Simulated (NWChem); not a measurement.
# C2H2O (ethenone) at 6 levels

We compute a comparison of 6 runs (B3LYP/aug-cc-pVDZ, BHLYP/aug-cc-pVDZ, CAM-B3LYP/aug-cc-pVDZ, M06-2X/aug-cc-pVDZ, PBE0/aug-cc-pVDZ, wB97X/aug-cc-pVDZ) of C2H2O (ethenone). 

The results are computed with NWChem 7.3.0.

**Experimental background.**

Microwave spectroscopy of gaseous ketene gives, as compiled rm(ρ) parameters, C=C = 1.3140 ± 0.0062 Å, C=O = 1.1600 ± 0.0058 Å, C–H = 1.0740 ± 0.0019 Å and an H–C–H angle of 121.58 ± 0.29° [1]. The corresponding substitution (rs) values are C–H = 1.0825 ± 0.0015 Å and H–C–H = 122.56 ± 0.01° [1]. The two sets differ by 0.0085 Å and 0.98°, more than their quoted uncertainties, because the two conventions treat zero-point vibration differently. The compiled gas-phase dipole moment is 1.42 D [2], also given as 1.422 D [3].

In an argon matrix at 4 K, infrared spectra of the products of 2-cyclopentenone pyrolysis at 1300 K show the ν₂ band, the antisymmetric C=C=O stretch, at 2142 cm⁻¹, close to the band of carbon monoxide, and a weaker ketene band at 1380 cm⁻¹ [7]; the position of the latter suits the CH₂ scissoring mode. For CH₂C¹⁸O, formed in a co-deposited C₂H₂ + ¹⁸O₂ + H ice at 10 K, reflection–absorption infrared spectroscopy places ν₂ at 2106 cm⁻¹ [6]. The difference of 36 cm⁻¹ combines the isotopic redshift with the change of surroundings, so it is not a pure isotope shift. These are anharmonic fundamentals; a harmonic calculation should place ν₂ higher by a few tens of cm⁻¹.

The compiled enthalpy of combustion of the gas to CO₂ and liquid water is −1025.4 kJ/mol [4], with the same figure given for 298.15 K [5]. Combined with the standard formation enthalpies of the products, it implies a formation enthalpy of roughly −47 kJ/mol for gaseous ketene. The compiled formation enthalpies are more negative: −14.6 kcal/mol at 298.15 K [8], equivalent to the −61.1 kJ/mol given at 298 K [9], and −57.99 kJ/mol at 0 K [9]. These are old values, too negative by roughly 13 kJ/mol against modern evaluations, and are unsuitable as benchmarks.

Sources

[1] a printed reference work, on structures of free polyatomic molecules
[2] a printed reference work, on gas-phase electric dipole moments of small molecules
[3] a printed reference work, on electric dipole moments of small molecules
[4] a printed reference work, on combustion and vaporisation enthalpies of simple compounds
[5] a printed reference work, on standard thermochemical data of inorganic and organic substances
[6] "Formation of complex molecules in translucent clouds: Acetaldehyde, vinyl alcohol, ketene, and ethanol via nonenergetic processing of C2H2 ice" (2020, arXiv:2002.06971)
[7] "Thermal Decomposition of 2-Cyclopentenone" (2024, doi:10.1021/acs.jpca.4c05532)
[8] a printed reference work, on thermochemical properties of small carbon compounds
[9] a printed reference work, on gas-phase heats of formation of small molecules

This is context; the session makes no direct comparison.

### 1 The structure to begin with

The species is C2H2O (5 atoms), meant as a singlet with charge 0. SMILES: `C=C=O`. The shape is that of a PBE0-D4/def2-TZVP optimisation.

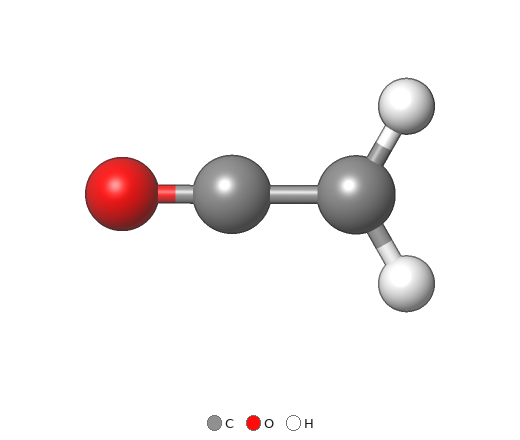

The structure, seen from a chosen angle (carbon grey, oxygen red, hydrogen white).

### 2 Energy and forces at B3LYP/aug-cc-pVDZ (run 1)

calc.nw

```
start calc
title "C2H2O B3LYP"
memory stack 880 mb heap 220 mb global 1100 mb
geometry noautosym nocenter noautoz
  C    -0.361800    0.279000   -0.270700
  C     0.535300   -0.429800    0.362500
  O     1.329000   -1.057000    0.922700
  H    -1.204100   -0.217300   -0.729100
  H    -0.248500    1.351400   -0.326800
end
basis spherical bse
  * library aug-cc-pVDZ
end
dft
  xc b3lyp
  grid xfine
  convergence energy 1e-08
  iterations 100
  mulliken
end
task dft gradient
```

The run is started by

```
nwchem calc.nw > calc.out
```

Output:

```text
[...]
          Wavefunction type:  closed shell.
          No. of atoms     :     5
          No. of electrons :    22
[...]
          Charge           :     0
          Spin multiplicity:     1
[...]
          AO basis - number of functions:    87
[...]
              XC Information
              --------------
                         B3LYP Method XC Potential
                     Hartree-Fock (Exact) Exchange  0.200
                        Slater Exchange Functional  0.800 local
                    Becke 1988 Exchange Functional  0.720 non-local
              Lee-Yang-Parr Correlation Functional  0.810
                  VWN I RPA Correlation Functional  0.190 local
[...]
 d= 0,ls=0.0,diis     1   -152.5501451341 -2.11D+02  2.69D-02  6.35D-01     3.6
[...]
 d= 0,ls=0.0,diis    11   -152.6232538209 -2.94D-10  1.55D-07  1.33D-10    33.5
         Total DFT energy =     -152.623253820860
      One electron energy =     -322.437213837159
           Coulomb energy =      131.142025107068
    Exchange-Corr. energy =      -20.117563360690
 Nuclear repulsion energy =       58.789498269921
[...]
  wavefunction    = closed shell
                         DFT ENERGY GRADIENTS
    atom               coordinates                        gradient
                 x          y          z           x          y          z
   1 C      -0.683703   0.527234  -0.511549    0.006717  -0.005359   0.004745
   2 C       1.011570  -0.812204   0.685026    0.005900  -0.004645   0.004164
   3 O       2.511446  -1.997440   1.743650   -0.016507   0.013038  -0.011651
   4 H      -2.275419  -0.410637  -1.377799    0.003937   0.001741   0.002211
   5 H      -0.469597   2.553776  -0.617562   -0.000046  -0.004775   0.000531
[...]
```

Run time: 42 s. Hardware: 1 thread of Intel Xeon Platinum 8259CL at 2.50GHz (Skylake/Cascade Lake), shared host; peak memory 0.13 GiB.

### 3 Energy and gradient at BHLYP/aug-cc-pVDZ (run 2)

run.py

```python
from ase import Atoms
from ase.calculators.nwchem import NWChem

atoms = Atoms('CCOHH', positions=[
    [-0.361800, 0.279000, -0.270700],
    [0.535300, -0.429800, 0.362500],
    [1.329000, -1.057000, 0.922700],
    [-1.204100, -0.217300, -0.729100],
    [-0.248500, 1.351400, -0.326800],
])

calc = NWChem(
    label='c2h2o',
    theory='dft',
    memory='2200 mb',
    basis='aug-cc-pVDZ',
    basispar='spherical bse',
    dft={'xc': 'bhlyp', 'mult': '1', 'grid': 'xfine', 'convergence': 'energy 1e-08', 'iterations': '100', 'mulliken': None},
)
atoms.calc = calc

forces = atoms.get_forces()
print("Total energy (eV):", round(atoms.get_potential_energy(), 6))
print("forces (eV/A):")
for s, f in zip(atoms.symbols, forces):
    print(f"{s:2s} {f[0]:10.5f} {f[1]:10.5f} {f[2]:10.5f}")
print("dipole (e A):", atoms.get_dipole_moment().round(4))
```

The run is started by

```
export ASE_NWCHEM_COMMAND="nwchem PREFIX.nwi > PREFIX.nwo"
python run.py
```

Output:

```text
Total energy (eV): -4150.622861
forces (eV/A):
C    -0.17324    0.13961   -0.12249
C     0.33882   -0.26873    0.23911
O    -0.22281    0.17643   -0.15725
H     0.04643    0.00617    0.02772
H     0.01075   -0.05348    0.01286
dipole (e A): [-0.2316  0.183  -0.1635]
```

The calculator wrote c2h2o.nwi:

```
title "c2h2o"

permanent_dir c2h2o

scratch_dir c2h2o

start c2h2o

geometry units angstrom nocenter noautosym noautoz
  C  -3.6180000000000001e-01 2.7900000000000003e-01 -2.7070000000000000e-01
  C  5.3530000000000000e-01 -4.2980000000000002e-01 3.6249999999999999e-01
  O  1.3290000000000000e+00 -1.0569999999999999e+00 9.2269999999999996e-01
  H  -1.2040999999999999e+00 -2.1729999999999999e-01 -7.2909999999999997e-01
  H  -2.4850000000000000e-01 1.3513999999999999e+00 -3.2679999999999998e-01
end

memory 2200 mb

basis spherical bse noprint
   * library aug-cc-pVDZ
end

dft
  xc bhlyp
  mult 1
  grid xfine
  convergence energy 1e-08
  iterations 100
  mulliken
end

task dft gradient
```

c2h2o.nwo:

```text
Northwest Computational Chemistry Package (NWChem) 7.3.0
             --------------------------------------------------------

           Job information
           ---------------

    nwchem branch   = 7.3.0
    use scalapack   = T
    input           = c2h2o.nwi
    prefix          = c2h2o.
    data base       = c2h2o/c2h2o.db
    status          = startup
    nproc           =        1

           Memory information
           ------------------

[... 5 lines left out ...]
    hardfail = no
[... 95 lines left out ...]
  convergence criterion.
[... 41 lines left out ...]
          Spatial weights used:  Erf1
[... 32 lines left out ...]
 1-e energy   =    -320.501531
[... 49 lines left out ...]
           Coulomb energy =      131.071961052935
[... 679 lines left out ...]
          Convergence on density requested:  1.00D-05
[... 27 lines left out ...]
          total energy or number of iterations.
[... 36 lines left out ...]
                 ----------------------------------------
                 |  Time  |  1-e(secs)   |  2-e(secs)   |
                 ----------------------------------------
                 |  CPU   |       0.01   |       4.91   |
                 ----------------------------------------
                 |  WALL  |       0.01   |       4.91   |
                 ----------------------------------------

 Task  times  cpu:       41.3s     wall:       41.3s
 Total times  cpu:       41.3s     wall:       41.3s
```

It took 43 s on 1 thread of Intel Xeon Platinum 8259CL at 2.50GHz (Skylake/Cascade Lake), shared host; peak memory 0.13 GiB.

Runs 3 to 5 aren't shown in full; the table further down has their settings and results.

### 4 Energy and gradient at wB97X/aug-cc-pVDZ (run 6)

job.nw

```
start job
title "C2H2O wB97X"
memory 2200 mb

geometry units angstrom noautosym nocenter noautoz
  C    -0.361800    0.279000   -0.270700
  C     0.535300   -0.429800    0.362500
  O     1.329000   -1.057000    0.922700
  H    -1.204100   -0.217300   -0.729100
  H    -0.248500    1.351400   -0.326800
end

basis "ao basis" spherical bse
  * library aug-cc-pVDZ
end

dft
  xc wb97x
  mult 1
  grid xfine
  convergence energy 1e-08
  maxiter 100
  mulliken
end

task dft gradient
```

The run is started by

```
nwchem job.nw > job.out
```

Output:

```text
[...]
          Wavefunction type:  closed shell.
          No. of atoms     :     5
          No. of electrons :    22
[...]
          Charge           :     0
          Spin multiplicity:     1
[...]
          AO basis - number of functions:    87
[...]
              XC Information
              --------------
                       wb97x  Method XC Functional
                     Hartree-Fock (Exact) Exchange  1.000
                         wb97x Exchange Functional  1.000
                      wb97x Correlation Functional  1.000
[...]
 d= 0,ls=0.0,diis     1   -152.5091199593 -2.11D+02  1.75D-02  5.93D-01     8.2
[...]
 d= 0,ls=0.0,diis    11   -152.5773310878 -1.94D-09  2.67D-07  9.77D-10    87.1
         Total DFT energy =     -152.577331087822
      One electron energy =     -322.382292420780
           Coulomb energy =      131.082909372771
    Exchange-Corr. energy =      -20.067446309734
 Nuclear repulsion energy =       58.789498269921
[...]
  wavefunction    = closed shell
[...]
                         DFT ENERGY GRADIENTS
    atom               coordinates                        gradient
                 x          y          z           x          y          z
   1 C      -0.683703   0.527234  -0.511549    0.006313  -0.005041   0.004460
   2 C       1.011570  -0.812204   0.685026    0.002171  -0.001698   0.001533
   3 O       2.511446  -1.997440   1.743650   -0.010917   0.008620  -0.007706
   4 H      -2.275419  -0.410637  -1.377799    0.003255   0.002395   0.001716
   5 H      -0.469597   2.553776  -0.617562   -0.000822  -0.004276  -0.000003
[...]
```

It took 2.1 min on 1 thread of Intel Xeon Platinum 8259CL at 2.50GHz (Skylake/Cascade Lake), shared host; peak memory 0.13 GiB.

### 5 The series

| run | level | energy (Eh) | dipole moment (D) | HOMO energy (eV) | LUMO energy (eV) | wall time |
| --- | --- | --- | --- | --- | --- | --- |
| 1 | B3LYP/aug-cc-pVDZ | -152.623254 | 1.49 | -6.91 | -1.25 | 42 s |
| 2 | BHLYP/aug-cc-pVDZ | -152.532578 | 1.62 | -8.26 | 0.16 | 43 s |
| 3 | CAM-B3LYP/aug-cc-pVDZ | -152.550339 | 1.52 | -8.48 | 0.21 | 1.9 min |
| 4 | M06-2X/aug-cc-pVDZ | -152.560136 | 1.52 | -8.30 | -0.12 | 58 s |
| 5 | PBE0/aug-cc-pVDZ | -152.446533 | 1.49 | -7.11 | -0.96 | 43 s |
| 6 | wB97X/aug-cc-pVDZ | -152.577331 | 1.49 | -9.48 | 1.17 | 2.1 min |

### 6 Results

| quantity | value |
| --- | --- |
| run 6: total energy | -152.57733 Eh |
| run 6: dipole moment | 1.49 D |
| run 6: HOMO energy | -9.48 eV |
| run 6: LUMO energy | 1.17 eV |
| run 6: HOMO–LUMO gap | 10.65 eV |
| run 6: largest force on an atom | 0.818 eV/Å |

**Reading.** The dipole moment (its size) runs from 1.49 D (B3LYP/aug-cc-pVDZ) to 1.62 D (BHLYP/aug-cc-pVDZ). The HOMO–LUMO gap runs from 5.65 eV (B3LYP/aug-cc-pVDZ) to 10.65 eV (wB97X/aug-cc-pVDZ). Totals of different functionals can't be ranked against each other. All runs together took 7 min, the longest 2.1 min.
